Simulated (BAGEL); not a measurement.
**BF3 (boron trifluoride) at HF/3-21G (density fitting with cc-pvqz-jkfit)**

What is the vertical ionisation energy of BF3 (boron trifluoride) at HF/3-21G (density fitting with cc-pvqz-jkfit)? 

The calculation is run with BAGEL 1.2.2.

**What is known from experiment.**

Boron trifluoride is a planar molecule of $D_{3h}$ symmetry. A compiled B–F distance, obtained from electron diffraction and infrared data, is $1.313$ Å [8].

Compiled vibrational fundamentals for the isotopologue $^{10}$BF$_3$ are $888\ \mathrm{cm^{-1}}$ for $\nu_1$ ($A_1'$), $718\ \mathrm{cm^{-1}}$ for $\nu_2$ ($A_2''$), $1505\ \mathrm{cm^{-1}}$ for $\nu_3$ ($E'$) and $482\ \mathrm{cm^{-1}}$ for $\nu_4$ ($E'$) [6]. In absolute terms the boron mass matters most for $\nu_3$, which lies some $50\ \mathrm{cm^{-1}}$ lower in the more abundant $^{11}$BF$_3$, whereas $\nu_1$ leaves the boron atom at rest and is almost unaffected. Compared with a static calculation, vibrational averaging lengthens the bond by a few thousandths of an ångström, and anharmonicity places the fundamentals about 1–2 % below the harmonic wavenumbers.

The compiled enthalpy of formation of the gas from the elements is $-271.082\ \mathrm{kcal\,mol^{-1}}$ at 0 K [1] and $-1135.95 \pm 0.8\ \mathrm{kJ\,mol^{-1}}$ at 298.15 K [2]. The standard molar entropy of the gas at 298.15 K is given as $254.12\ \mathrm{J\,mol^{-1}\,K^{-1}}$ [5].

Compiled ionisation energies from ultraviolet photoelectron spectroscopy cover four bands. The first, assigned to $1a_2'$, has an adiabatic energy of $15.57 \pm 0.02$ eV and a vertical energy of $15.95 \pm 0.02$ eV [4]. In the same order, the values are $16.30 \pm 0.01$ and $16.67 \pm 0.01$ eV for $1e''$, $16.92 \pm 0.01$ and $17.14 \pm 0.01$ eV for $3e'$, and $18.98 \pm 0.01$ and $19.13 \pm 0.02$ eV for $1a_2''$ [4]. The assignment of the first three bands is disputed: another study gives them to $3e'$, $1a_2'$ and $1e''$, in that order [4]. The gap between adiabatic and vertical energies narrows from $0.38$ eV in the first band to $0.15$ eV in the last.

Vacuum-ultraviolet absorption was measured with synchrotron radiation on gas enriched in $^{10}$B, at pressures up to 101 kPa; the uncertainty of $\pm 0.25$ nm on each peak reflects the spectrometer resolution [3]. The absorption in this range is very weak. Peaks occur at $137.88$, $139.41$ and $140.76$ nm in one band, and at $154.56$, $157.37$ and $159.95$ nm in a second [3]. A third band has peaks at $193.97$, $195.59$, $197.04$, $198.62$, $200.16$, $201.70$ and $203.37$ nm, tentatively read as a vibrational series of a transition that changes the molecular symmetry [3]. Neighbouring peaks in this band are about $0.05$ eV apart; if the reading is right, they mark vibronic levels, and no single one gives the vertical excitation energy. At shorter wavelengths, earlier work quoted in the same paper found its longest-wavelength distinctive feature at 95 nm, with a peak cross section of 45 Mb [3].

The compiled average dipole polarizability of the ground state is $3.31 \times 10^{-24}\ \mathrm{cm^3}$ [7]. This is well above the usual electronic polarizability, about $2.4 \times 10^{-24}\ \mathrm{cm^3}$, and is unsuited to comparison with a purely electronic result.

Compiled nuclear magnetic resonance data give a $^{19}$F shift of $-131$ ppm relative to CFCl$_3$, a $^{11}$B shift of $10$ ppm relative to Et$_2$O·BF$_3$, and a one-bond $^{11}$B–$^{19}$F coupling of $15$ Hz [9].

Sources

[1] a printed reference work, on thermochemical data of barium, beryllium, bismuth, boron compounds
[2] a printed reference work, on standard thermochemical values of elements and compounds
[3] "High-resolution, vacuum-ultraviolet absorption spectrum of boron trifluoride" (2014, arXiv:1410.4737)
[4] a printed reference work, on ultraviolet photoelectron ionization energies of small molecules
[5] a printed reference work, on thermodynamic functions of common elements and compounds
[6] a printed reference work, on vibrational frequencies of planar XY3 molecules and ions
[7] a printed reference work, on average electric dipole polarizabilities of molecules
[8] a printed reference work, on gas-phase structures of small inorganic molecules
[9] a printed reference work, on NMR chemical shifts and coupling constants of heteronuclei

The runs below aren't set against these values.

**1. Starting point**

BF3: 4 atoms, total charge 0, spin state singlet. As SMILES, `FB(F)F`. The coordinates come from a PBE0-D4/def2-TZVP relaxation.

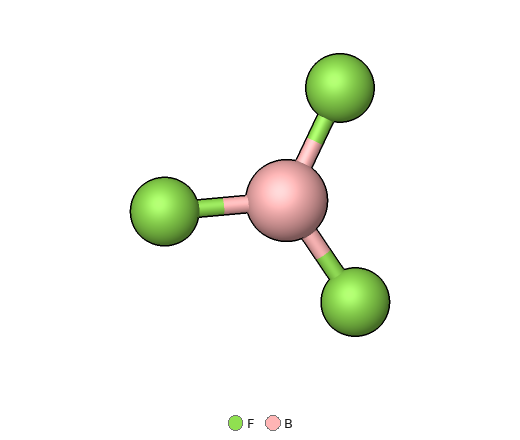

Viewed from a chosen angle; fluorine green, boron pink.

**2. A single-point energy at HF/3-21G (density fitting with cc-pvqz-jkfit)**

calc.json

```json
{ "bagel" : [

{
  "title" : "molecule",
  "basis" : "3-21g",
  "df_basis" : "cc-pvqz-jkfit",
  "angstrom" : "true",
  "geometry" : [
    { "atom" : "F", "xyz" : [    0.543870,    0.210740,    1.174280 ] },
    { "atom" : "B", "xyz" : [    0.000020,    0.000000,    0.000010 ] },
    { "atom" : "F", "xyz" : [   -0.265170,   -1.223510,   -0.389620 ] },
    { "atom" : "F", "xyz" : [   -0.278730,    1.012770,   -0.784660 ] }
  ]
},
{ "title" : "hf" },
{ "title" : "print", "file" : "orbitals.molden", "orbitals" : "true" }

]}
```

The run is started by

```bash
BAGEL_NUM_THREADS=1 BAGEL calc.json > calc.out
```

Standard output:

```text
* using 1 threads per process

  ===============================================================
  ===============================================================

  *** Geometry ***

  { "atom" : "F", "xyz" : [      1.027765,      0.398241,      2.219068 ] },
  { "atom" : "B", "xyz" : [      0.000038,      0.000000,      0.000019 ] },
  { "atom" : "F", "xyz" : [     -0.501099,     -2.312099,     -0.736275 ] },
  { "atom" : "F", "xyz" : [     -0.526723,      1.913858,     -1.482793 ] },

  Number of auxiliary basis functions:      424

  Since a DF basis is specified, we compute 2- and 3-index integrals:
    o Being stored without compression. Storage requirement is 0.004 GB

  Number of basis functions:       36
  Number of electrons      :       32

    * METHOD: MOLECULE                             0.11

  *** RHF ***

  === Nuclear Repulsion ===
   111.1091462708

      * DIIS with orbital gradients will be used.

  === RHF iteration (3-21g) ===
      0       -321.30567927          0.04188717           0.02
      1       -321.42663268          0.02258469           0.02
      2       -321.46461951          0.00095745           0.02
      3       -321.46478889          0.00011333           0.02
      4       -321.46479177          0.00001876           0.02
      5       -321.46479185          0.00000240           0.02
      6       -321.46479185          0.00000039           0.02
      7       -321.46479185          0.00000007           0.02
      8       -321.46479185          0.00000001           0.02
      9       -321.46479185          0.00000000           0.02
    * SCF iteration converged.

    * Permanent dipole moment:
           (   -0.000082,    -0.000002,    -0.000037) a.u.

    * METHOD: HF                                   0.21

    * METHOD: PRINT                                0.00

  ===============================================================
```

Run time: 0.44 s. Hardware: 1 thread of Arm Neoverse V1, shared host; peak memory 0.083 GiB.

**3. The doublet cation**

calc.json, as its differences from that of step 2:

```diff
@@ -6,3 +6,3 @@
   "df_basis" : "cc-pvqz-jkfit",
-  "angstrom" : "true",
+  "angstrom" : true,
   "geometry" : [
@@ -14,4 +14,12 @@
 },
-{ "title" : "hf" },
-{ "title" : "print", "file" : "orbitals.molden", "orbitals" : "true" }
+{
+  "title" : "uhf",
+  "charge" : 1,
+  "nopen" : 1
+},
+{
+  "title" : "print",
+  "file" : "orbitals.molden",
+  "orbitals" : true
+}
```

The run is started by

```bash
BAGEL_NUM_THREADS=1 BAGEL calc.json > calc.out
```

Standard output:

```text
* using 1 threads per process

  ===============================================================
  ===============================================================

  *** Geometry ***

  { "atom" : "F", "xyz" : [      1.027765,      0.398241,      2.219068 ] },
  { "atom" : "B", "xyz" : [      0.000038,      0.000000,      0.000019 ] },
  { "atom" : "F", "xyz" : [     -0.501099,     -2.312099,     -0.736275 ] },
  { "atom" : "F", "xyz" : [     -0.526723,      1.913858,     -1.482793 ] },

  Number of auxiliary basis functions:      424

  Since a DF basis is specified, we compute 2- and 3-index integrals:
    o Being stored without compression. Storage requirement is 0.004 GB

  Number of basis functions:       36
  Number of electrons      :       32

    * METHOD: MOLECULE                             0.11

  *** Open-shell HF ***

  === Nuclear Repulsion ===
   111.1091462708

      * DIIS with orbital gradients will be used.

  === UHF iteration (3-21g) ===
      0       -320.75274506          0.05464914           0.03
      1       -320.84098718          0.02615319           0.03
      2       -320.85249928          0.01290054           0.03
      3       -320.85602344          0.00062725           0.03
      4       -320.85621389          0.00011701           0.03
      5       -320.85623521          0.00001994           0.03
      6       -320.85623694          0.00001373           0.03
      7       -320.85623706          0.00001292           0.03
      8       -320.85623724          0.00001764           0.03
      9       -320.85623708          0.00000565           0.03
     10       -320.85623725          0.00000060           0.03
     11       -320.85623726          0.00000023           0.03
     12       -320.85623726          0.00000010           0.03
     13       -320.85623726          0.00000005           0.03
     14       -320.85623726          0.00000002           0.03
     15       -320.85623726          0.00000002           0.03
     16       -320.85623726          0.00000002           0.03
     17       -320.85623726          0.00000002           0.03
     18       -320.85623726          0.00000001           0.03
     19       -320.85623726          0.00000001           0.03
     20       -320.85623726          0.00000001           0.03
    * SCF iteration converged.

    * S^2 (UHF) is 0.7777

    * Permanent dipole moment:
           (   -0.000113,    -0.000008,    -0.000104) a.u.

    * METHOD: UHF                                  0.65

    * METHOD: PRINT                                0.00

  ===============================================================
```

Run time: 0.88 s. Hardware: 1 thread of Arm Neoverse V1, shared host; peak memory 0.083 GiB.

**4. Summary of results**

At HF/3-21G (density fitting with cc-pvqz-jkfit):

| quantity | value |
| --- | --- |
| singlet BF3: total energy | -321.46479 Eh |
| singlet BF3: dipole moment | 0.00 D |
| singlet BF3: HOMO energy | -17.62 eV |
| singlet BF3: LUMO energy | 5.10 eV |
| singlet BF3: HOMO–LUMO gap | 22.73 eV |
| doublet cation: total energy | -320.85624 Eh |
| doublet cation: ⟨S²⟩ | 0.778 |
| vertical ionisation energy (to the doublet cation) | 16.560 eV |

What this shows: The vertical ionisation energy comes to 16.56 eV (382 kcal/mol). The negative HOMO energy of the first species, 17.62 eV, lies 1.06 eV above that difference.
